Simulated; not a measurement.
# SF2 (sulfur difluoride): SVWN5/def2-TZVP

Aim: the vertical singlet–triplet gap of SF2 (sulfur difluoride) at SVWN5/def2-TZVP, from 2 runs. 

Program for the calculation: unnamed code.

42 further runs of the same task are left out: 42 set aside as unsound or not needed.

**What is known from experiment.**

Sulfur difluoride (SF$_2$), free molecule

Sulfur difluoride is a bent triatomic molecule with a singlet ground state, $\tilde{X}\,^1A_1$ [5]. The data below refer to the gas, except for one set of vibrational frequencies measured in a matrix.

Microwave spectroscopy gives an S–F bond length of $1.5921$ Å and an F–S–F angle of $98.20^\circ$, as compiled in a reference work [2]. A second compilation lists $158.8$ pm and $98^\circ$ [1]. The two lengths differ by about $0.4$ pm, while the angles agree to the nearest degree.

The electric dipole moment is tabulated as $3.50 \times 10^{-30}$ C m [3] and as $1.05$ D [4], which are the same value to the precision quoted.

For the vibrational fundamentals of the ground state, a compilation of gas-phase spectroscopy gives $840$ cm$^{-1}$ for the symmetric stretch $\nu_1$, $357$ cm$^{-1}$ for the bend $\nu_2$ and $809$ cm$^{-1}$ for the antisymmetric stretch $\nu_3$ [7]. Later high-resolution work on the gas places $\nu_3$ a few wavenumbers higher. Compiled values for the matrix-isolated molecule are $825.4$, $357.5$ and $799.2$ cm$^{-1}$ in the same order [6]. The matrix values of the two stretches are thus lower by about $15$ and $10$ cm$^{-1}$, whereas the bend is almost unchanged. Anharmonicity puts the observed stretching fundamentals below the corresponding harmonic frequencies, by roughly $10$ cm$^{-1}$.

Three $5p$ Rydberg states have been observed by mass-selective (3+1) resonance-enhanced multiphoton ionization of $^{32}$SF$_2$, made by a pulsed discharge through SF$_6$ and argon in a molecular beam [5]. Their 0–0 band origins, given as three-photon energies above the vibrationless level of the ground state, are $71837$ cm$^{-1}$ for $\tilde{K}(5p_1)$, $72134$ cm$^{-1}$ for $\tilde{L}(5p_2)$ and $72336$ cm$^{-1}$ for $\tilde{M}(5p_3)$ [5]. These are energies between vibrational levels, and neither vertical excitation energies nor maxima of one-photon absorption. The symmetric S–F stretch, read from the band intervals of each progression, is $915$ cm$^{-1}$ in $\tilde{K}$, $912$ cm$^{-1}$ in $\tilde{L}$ and $926$ cm$^{-1}$ in $\tilde{M}$ [5]. These three frequencies describe the excited states and are to be compared with calculations on those states, not on the ground state.

Sources

[1] a printed reference work, on bonding and geometry of period 3 fluorides
[2] a printed reference work, on gas-phase molecular structures of inorganic molecules
[3] a printed reference work, on dipole and quadrupole moments of gas molecules
[4] a printed reference work, on electric dipole moments of small molecules
[5] "Observation of the 5p Rydberg states of sulfur difluoride radical by resonance-enhanced multiphoton ionization spectroscopy" (2008, arXiv:0808.1200)
[6] a printed reference work, on vibrational frequencies of triatomic metal halide molecules
[7] a printed reference work, on vibrational frequencies of triatomic metal halides

The runs below aren't set against these values.

**1. The system as given**

SF2: 3 atoms, total charge 0, spin state singlet. As SMILES, `FSF`. The coordinates come from a PBE0-D4/def2-TZVP relaxation.

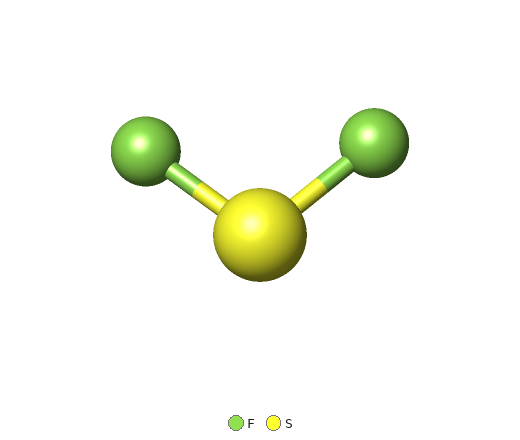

Viewed from a chosen angle; fluorine green, sulfur yellow.

**2. A single-point energy at SVWN5/def2-TZVP**

File job.yaml:

```yaml
crystal:
  periodic: [false, false, false]
  atoms:
    - {symbol: F, position_ang: [0.440140, 1.116450, 0.365400]}
    - {symbol: S, position_ang: [-0.601990, 0.126530, -0.315250]}
    - {symbol: F, position_ang: [0.161840, -1.242970, -0.050150]}
basis:
  gaussian: {orbitals: def2-TZVP}
hamiltonian: {xc: {name: SVWN5}}
accuracy: high
output: {orbitals: {seedname: orbitals}}
```

On the command line:

```sh
$ dft run job.yaml --threads 1 --pin off --max-ram 3480MiB --events-out events.jsonl --progress --plain --runs-dir runs
```

The log of the run:

```text
Warning: RAYON_NUM_THREADS=1 ignored (pool sized by the plan → 1); use --threads N
Functional definition: SVWN5
  name "SVWN5"
  exchange = slater_x
  correlation = vwn5_c
1532 factors; integrals over basis functions are off by at most 3.3e-9 eV
mean field evaluation 1: about -16197.8532 eV, gradient 3.5e1 eV
mean field evaluation 2: about -16190.0104 eV, gradient 8.2e1 eV
mean field evaluation 4: about -16199.4561 eV, gradient 1.6e0 eV
mean field evaluation 8: about -16199.4560 eV, gradient 7.1e-2 eV
mean field evaluation 16: about -16199.4560 eV, gradient 2.8e-5 eV
mean field -16199.45603598 eV, -595.3190289367 hartree, gradient 1.4e-8 eV, S^2 0.000000; 0 other end points of the search recorded, 0 dependent functions left out
reference -16199.45603783 eV, -595.3190290046 hartree; 17, 17 occupied and 82, 82 virtual orbitals, 1532 factors
Total energy: -16199.45603783 eV, -595.3190290046 hartree
```

It took 2.7 s on 1 thread of Arm Neoverse V1, shared host; peak memory 0.18 GiB.

**3. The triplet, same level**

File in.yaml:

```yaml
crystal:
  periodic: [false, false, false]
  atoms:
    - {symbol: F, position_ang: [0.440140, 1.116450, 0.365400]}
    - {symbol: S, position_ang: [-0.601990, 0.126530, -0.315250]}
    - {symbol: F, position_ang: [0.161840, -1.242970, -0.050150]}
basis:
  gaussian: {orbitals: def2-TZVP}
magnetization: {spin_polarized: true, initial_magnetization: 2}
hamiltonian: {xc: {name: SVWN5}}
accuracy: high
output: {orbitals: {seedname: orbitals}}
```

On the command line:

```sh
$ dft run in.yaml --threads 1 --pin off --max-ram 3480MiB --events-out events.jsonl --progress --plain --runs-dir runs
```

The log of the run:

```text
Warning: RAYON_NUM_THREADS=1 ignored (pool sized by the plan → 1); use --threads N
Functional definition: SVWN5
  name "SVWN5"
  exchange = slater_x
  correlation = vwn5_c
1532 factors; integrals over basis functions are off by at most 3.3e-9 eV
mean field evaluation 1: about -16195.2155 eV, gradient 2.6e1 eV
mean field evaluation 2: about -16186.2897 eV, gradient 6.1e1 eV
mean field evaluation 4: about -16196.9031 eV, gradient 9.5e-1 eV
mean field evaluation 8: about -16196.9043 eV, gradient 3.1e-2 eV
mean field evaluation 16: about -16196.9043 eV, gradient 1.2e-6 eV
mean field evaluation 32: about -16196.4400 eV, gradient 2.6e0 eV
mean field -16196.90432541 eV, -595.2252553027 hartree, gradient 3.4e-8 eV, S^2 2.001293; 5 other end points of the search recorded, 0 dependent functions left out
reference -16196.90432733 eV, -595.2252553734 hartree; 18, 16 occupied and 81, 83 virtual orbitals, 1532 factors
Total energy: -16196.90432733 eV, -595.2252553734 hartree
```

Wall time 5.1 s (1 thread of Arm Neoverse V1, shared host); peak memory 0.21 GiB.

**4. What came out**

Level: SVWN5/def2-TZVP.

```
                                        quantity          value
                           singlet: total energy  -595.31903 Eh
                            singlet: HOMO energy       -5.81 eV
                            singlet: LUMO energy       -3.03 eV
                          singlet: HOMO–LUMO gap        2.78 eV
                           triplet: total energy  -595.22526 Eh
     triplet: HOMO energy (highest over α and β)       -3.33 eV
                                   triplet: ⟨S²⟩          2.001
vertical energy of the triplet above the singlet       2.552 eV
```

**Reading.** At this shape the triplet lies 2.55 eV (246 kJ/mol) above the singlet.
